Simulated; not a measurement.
**Sn: freezing in a mode**

Aim: for Sn, trace the energy along mode 6.

Method: DFT PBE, scalar-relativistic, plane waves, PAW.

5 further runs of the same task are left out: 5 set aside as unsound or not needed. Runs told in other sessions of the task aren't counted.

**What is known from experiment.**

Gray tin (α-Sn): measured properties of the diamond-structure phase

In gray tin each atom is bound covalently to four tetrahedral neighbours in the diamond structure (Fd-3m), and reference works give a cubic lattice constant of 6.4892 Å at room temperature [4] and a density of 5.75 g/cm³ [7]. This open structure is the stable one only below the transition to metallic white tin at 286.2 K, so gray tin at room temperature is metastable.

The two phases lie close in energy. Forming gray tin from white tin at the transition has a compiled enthalpy of −2.25 kJ/mol [2]. That figure includes the thermal and zero-point energies of both phases, whose difference is not negligible beside so small a quantity, and it should not be equated with a static energy difference.

The lattice vibrations were measured on a bulk crystal at 90 K by inelastic neutron scattering, and the frequencies are quoted here from a compilation. The optical mode at Γ lies at 6.00 ± 0.06 THz [1]. At X the modes are TA 1.25 ± 0.06, LA/LO 4.67 ± 0.06 and TO 5.51 ± 0.08 THz; at L they are TA 1.00 ± 0.04, LA 4.15 ± 0.04, LO 4.89 ± 0.08 and TO 5.74 ± 0.12 THz [1]. The compiled molar heat capacity at constant pressure is 19.09 J/(mol K) at 100 K [1] and 25.656 J/(mol K) at the transition [2]. A compiled standard entropy of 44.8 J/(mol K) [8] is slightly above the usual value, near 44.

The bonding leaves no gap between filled and empty states: the compiled band gap at 300 K is 0.0 eV [6], as expected of a zero-gap semimetal. The light electron at Γ8 has a density-of-states mass of 0.0236 ± 0.0002 m₀ at 1.3 K [10]. Interband magnetoreflection gives hole masses of 0.195 m₀ at Γ8 and 0.058 m₀ at Γ7 [10]. Infrared reflectance at room temperature gives a high-frequency dielectric constant of 24 [9].

At higher energies, reflectance shows a valence-band splitting of 0.47 eV in the E1 peak [14]. The same compilation places the X4 to X1 transition at 3.5 eV at room temperature [14], but this is an old assignment of the E2 peak, and the number is safer as a peak position than as a level separation at X.

One value comes from a strained film. For 20 nm of α-Sn grown by molecular-beam epitaxy on InSb(100), under about 0.22 % in-plane compression, conversion electron Mössbauer spectroscopy at room temperature gives a ¹¹⁹Sn isomer shift of 2.13 ± 0.01 mm/s relative to SnO₂ [5]. The α-Sn peak dominates the spectra, with a small SnO₂ peak beside it [5].

Some values filed under gray tin belong to white tin and are no test of the diamond structure. Among them are the superconducting critical temperature of 3.722 ± 0.001 K [13], the resistivity of 11.4 × 10⁻⁶ Ω cm at 20 °C [11] and the sublimation enthalpy of 301.2 ± 1.7 kJ/mol at 298.15 K [3]. A linear expansion coefficient of 21.2 × 10⁻⁶ /K at room temperature [12] probably belongs there too, since gray tin expands far less.

Sources

[1] a printed reference work, on heat capacities and phonon frequencies of group IV semiconductors
[2] a printed reference work, on thermodynamic properties of polymorphic elements and minerals
[3] a printed reference work, on standard thermochemical values of elements and compounds
[4] a printed reference work, on crystal structure and properties of common semiconductors
[5] "Structural and electronic properties of the pure and stable elemental 3D topological Dirac semimetal $\alpha$-Sn" (2019, arXiv:1912.01470)
[6] a printed reference work, on band gaps and properties of common semiconductors
[7] a printed reference work, on properties of elemental and III-V semiconductors
[8] a printed reference work, on standard thermodynamic properties of inorganic and organic substances
[9] a printed reference work, on dielectric, optical and structural data of semiconductors
[10] a printed reference work, on effective masses and transport in group IV semiconductors
[11] a printed reference work, on electrical resistivities of metals, alloys and insulators
[12] a printed reference work, on dielectric and thermal expansion data for electronic materials
[13] a printed reference work, on critical temperatures and properties of superconducting elements
[14] a printed reference work, on interband reflectance and modulation spectroscopy of semiconductors

The runs below aren't set against these values.

### 1 The starting structure

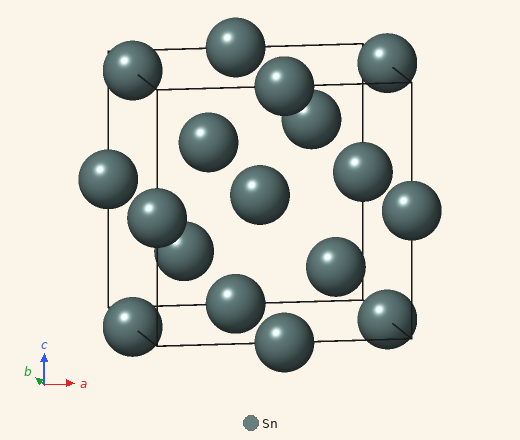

The starting structure, seen slightly off an axis (tin teal). Atoms on the faces are drawn again on the opposite ones. The cell drawn here is the conventional one.

Coordinates:

```xyz
4
Lattice="0.0000 -3.3281 -3.3281 0.0000 3.3281 -3.3281 6.6563 0.0000 0.0000" Properties=species:S:1:pos:R:3 pbc="T T T"
Sn    0.0000    0.0000   -3.3281
Sn    3.3281    0.0000    0.0000
Sn    1.6641   -1.6641   -4.9922
Sn    4.9922   -1.6641   -1.6641
```

It is built from the cell relaxed beforehand with the same method (36.86 Å³/atom).

### 2 Zero of energy

The cell is repeated 2 times, 4 atoms in all. Reference values: F = -24096.8523 eV; pressure -0.03 GPa; largest force 0.000 eV/Å; gap on the mesh none (metal). It was computed beforehand with the settings of the runs below.

### 3 The scan: freezing in a mode

Mode 6 of the phonon run on this cell, counted from the lowest, is frozen in: each atom moves by x times its row below, so x is the largest displacement.

```
atom      ux     uy     uz
 Sn1  -1.000  0.000  0.000
 Sn2   1.000  0.000  0.000
 Sn3   0.000  0.000  0.000
 Sn4   0.000  0.000  0.000
```

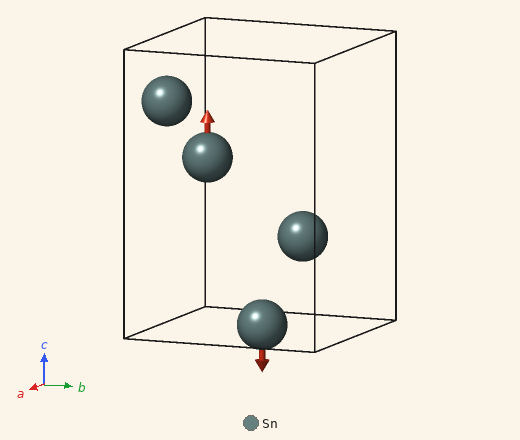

The mode's pattern as arrows, enlarged. Each atom of the cell is drawn once.

### 4 x = -0.120 Å

input.yaml reads:

```yaml
crystal:
  lattice:
    - [0.0, -3.3281477805, -3.3281477805]
    - [0.0, 3.3281477805, -3.3281477805]
    - [6.6562955611, 0.0, 0.0]
  atoms:
    - { symbol: Sn, position: [0.5, 0.5, 0.0180280456] }
    - { symbol: Sn, position: [0.0, 0.0, 0.4819719544] }
    - { symbol: Sn, position: [1.0, 0.5, 0.25] }
    - { symbol: Sn, position: [0.5, 0.0, 0.75] }
basis:
  ecutwfc: 420
kpoints:
  mp_grid: { grid: [14, 14, 10] }
hamiltonian:
  xc: pbe
scf:
  occupations: { method: gaussian, width: 0.15 }
output:
  forces: true
  stress: true
  eigenvalues: true
```

The run is started by

```
$ dft run input.yaml --threads 2 --pin off --max-ram 5120MiB --backend cpu --events-out ev --progress --plain --runs-dir out
```

The log of the run (excerpt; [...] marks lines left out):

```text
Warning: RAYON_NUM_THREADS=2 ignored (pool sized by the plan → 2); use --threads N
[...]
Pseudopotentials: kind: paw
Pseudopotential: Sn, paw, valence charge 14, recommended cutoff 420 eV (normal), Sn.paw
Functional definition: PBE
[...]
Crystal: 4 atoms, lattice volume = 147.458 Å³
Basis set: ecut = 420 eV, 2887 PW (Γ), exchange–correlation on 64×64×90 points (8 copies of the dense FFT grid, shifted against one another)
Bands: 34, of which v1, the nominal top of the filled ones, is band 28 counted from 1 (27 counted from 0)
Symmetry: 8 space group operations
Space group: P-4m2 (ITA 115), of the structure as read, at distance tolerance 5.3e-5 Å
k-points: 216 of 1960 (time reversal used)
[...]
SCF iter   1: F=—  HF=-24096.731161 eV  |F-HF|=—  |Δ(HF+E_count)|=         —  Δρ=9.80e-4  dr2=4.18e-3  ethr=1.77e-3  ⟨swp⟩=6.4  Hψ=31443  notcnv=0
[...]
SCF iter   9: F=-24096.728839 eV  HF=-24096.728839 eV  |F-HF|=6.03e-8  |Δ(HF+E_count)|=   8.27e-8  Δρ=8.12e-6  dr2=7.68e-8  ethr=1.79e-10  ⟨swp⟩=9.8  Hψ=29088  notcnv=0
[...]
SCF converged after 9 iterations
Free energy (F): -24096.728839 eV
[...]
E sigma→0 (E₀):  -24096.726775 eV
Entropy (-TS):   -0.004129 eV (-1.032 meV/atom)
Fermi energy:    6.912645 eV
[...]
--- Forces (eV/Å), atoms counted from 1 ---
  atom   1  Sn    -1.02419417     0.00000000     0.00000000
  atom   2  Sn     1.02419417     0.00000000     0.00000000
  atom   3  Sn    -0.00000000    -0.00000000    -0.00000000
  atom   4  Sn     0.00000000    -0.00000000    -0.00000000
[...]
--- Stress (GPa, compression-positive) ---
        0.006960       0.000000      -0.000000
        0.000000       0.327743      -0.000000
       -0.000000      -0.000000       0.327743
  P = ⅓ Tr σ = 0.2208 GPa (2.208 kbar)
--- Band table (eV; the first three rows and the last of 216) ---
[...]
```

Wall time 80 s (2 threads of Intel Xeon at 2.50GHz (Skylake/Cascade Lake), shared host); peak memory 0.96 GiB.

### 5 Point x = 0.090 Å

input.yaml, as its differences from that of step 4:

```diff
@@ -6,4 +6,4 @@
   atoms:
-    - { symbol: Sn, position: [0.5, 0.5, 0.0180280456] }
-    - { symbol: Sn, position: [0.0, 0.0, 0.4819719544] }
+    - { symbol: Sn, position: [0.5, 0.5, -0.0135210342] }
+    - { symbol: Sn, position: [0.0, 0.0, 0.5135210342] }
     - { symbol: Sn, position: [1.0, 0.5, 0.25] }
```

The run is started by

```
$ dft run input.yaml --threads 2 --pin off --max-ram 5120MiB --backend cpu --events-out ev --progress --plain --runs-dir out
```

The log of the run (excerpt; [...] marks lines left out):

```text
Warning: RAYON_NUM_THREADS=2 ignored (pool sized by the plan → 2); use --threads N
[...]
[... 3 set-up lines as earlier in the session ...]
[...]
Crystal: 4 atoms, lattice volume = 147.458 Å³
Basis set: ecut = 420 eV, 2887 PW (Γ), exchange–correlation on 64×64×90 points (8 copies of the dense FFT grid, shifted against one another)
Bands: 34, of which v1, the nominal top of the filled ones, is band 28 counted from 1 (27 counted from 0)
[... 2 set-up lines as earlier in the session ...]
k-points: 216 of 1960 (time reversal used)
[...]
SCF iter   1: F=—  HF=-24096.785053 eV  |F-HF|=—  |Δ(HF+E_count)|=         —  Δρ=9.21e-4  dr2=3.18e-3  ethr=1.77e-3  ⟨swp⟩=6.4  Hψ=31341  notcnv=0
[...]
SCF iter   8: F=-24096.782712 eV  HF=-24096.782712 eV  |F-HF|=1.98e-8  |Δ(HF+E_count)|=   9.64e-9  Δρ=6.52e-6  dr2=6.66e-8  ethr=1.79e-10  ⟨swp⟩=9.9  Hψ=35834  notcnv=0
[...]
SCF converged after 8 iterations
Free energy (F): -24096.782712 eV
[...]
E sigma→0 (E₀):  -24096.780714 eV
Entropy (-TS):   -0.003998 eV (-0.999 meV/atom)
Fermi energy:    6.909856 eV
[...]
--- Forces (eV/Å), atoms counted from 1 ---
  atom   1  Sn     0.77107999    -0.00000000     0.00000000
  atom   2  Sn    -0.77107999     0.00000000     0.00000000
  atom   3  Sn     0.00000000    -0.00000000    -0.00000000
  atom   4  Sn    -0.00000000    -0.00000000    -0.00000000
[...]
--- Stress (GPa, compression-positive) ---
       -0.007136       0.000000      -0.000000
        0.000000       0.173262      -0.000000
       -0.000000      -0.000000       0.173262
  P = ⅓ Tr σ = 0.1131 GPa (1.131 kbar)
--- Band table (eV; the first three rows and the last of 216) ---
[...]
```

Wall time 79 s (2 threads of Intel Xeon at 2.50GHz (Skylake/Cascade Lake), shared host); peak memory 0.95 GiB.

### 6 Changed: eigensolver.kind davidson

input.yaml, as its differences from that of step 5:

```diff
@@ -18,5 +18,6 @@
   occupations: { method: gaussian, width: 0.15 }
+  eigensolver: { kind: davidson }
 output:
   forces: true
+  eigenvalues: true
   stress: true
-  eigenvalues: true
```

The run is started by

```
$ dft run input.yaml --threads 2 --pin off --max-ram 5120MiB --backend cpu --events-out ev --progress --plain --runs-dir out
```

The log of the run (excerpt; [...] marks lines left out):

```text
Warning: RAYON_NUM_THREADS=2 ignored (pool sized by the plan → 2); use --threads N
[...]
[... 3 set-up lines as earlier in the session ...]
[...]
Crystal: 4 atoms, lattice volume = 147.458 Å³
Basis set: ecut = 420 eV, 2887 PW (Γ), exchange–correlation on 64×64×90 points (8 copies of the dense FFT grid, shifted against one another)
Bands: 34, of which v1, the nominal top of the filled ones, is band 28 counted from 1 (27 counted from 0)
[... 2 set-up lines as earlier in the session ...]
k-points: 216 of 1960 (time reversal used)
[...]
SCF iter   1: F=—  HF=-24096.780881 eV  |F-HF|=—  |Δ(HF+E_count)|=         —  Δρ=8.69e-4  dr2=3.45e-3  ethr=1.77e-3  ⟨swp⟩=12.4  Hψ=34806  notcnv=2
[...]
SCF iter   8: F=-24096.782712 eV  HF=-24096.782712 eV  |F-HF|=9.52e-9  |Δ(HF+E_count)|=   7.62e-8  Δρ=3.39e-6  dr2=5.29e-8  ethr=3.49e-10  ⟨swp⟩=3.3  Hψ=16397  notcnv=0  defer=2
the search or the solves at the SCF's close seem to have found levels that the self-consistency loop had missed (the run counts 1). By its estimate they hold under 1e-12 electrons; where the run keeps them, the occupations were computed again with them
[...]
SCF converged after 8 iterations
Free energy (F): -24096.782712 eV
[...]
E sigma→0 (E₀):  -24096.780714 eV
Entropy (-TS):   -0.003997 eV (-0.999 meV/atom)
Fermi energy:    6.909888 eV
[...]
--- Forces (eV/Å), atoms counted from 1 ---
  atom   1  Sn     0.77108027     0.00000000     0.00000000
  atom   2  Sn    -0.77108027     0.00000000     0.00000000
  atom   3  Sn     0.00000000    -0.00000000    -0.00000000
  atom   4  Sn    -0.00000000    -0.00000000    -0.00000000
[...]
--- Stress (GPa, compression-positive) ---
       -0.007185       0.000000      -0.000000
        0.000000       0.173217       0.000000
       -0.000000       0.000000       0.173217
  P = ⅓ Tr σ = 0.1131 GPa (1.131 kbar)
--- Band table (eV; the first three rows and the last of 216) ---
[...]
```

Run time: 2.1 min. Hardware: 2 threads of Intel Xeon at 2.50GHz (Skylake/Cascade Lake), shared host; peak memory 0.74 GiB.

```
    run     ending  energy change  pressure (GPa)  gap (eV)  force (eV/Å)  cycles     time
 step 5  converged              0             0.1      0.00          0.77       8     79 s
variant  converged   0.0 meV/atom             0.1      0.00          0.77       8  2.1 min
```

Energy and cycle count are those of the reference, so the change (solver) left the result and the number of cycles as they were. Cost: 2.1 min against 79 s.

(Part 1 of 2 ends here.)
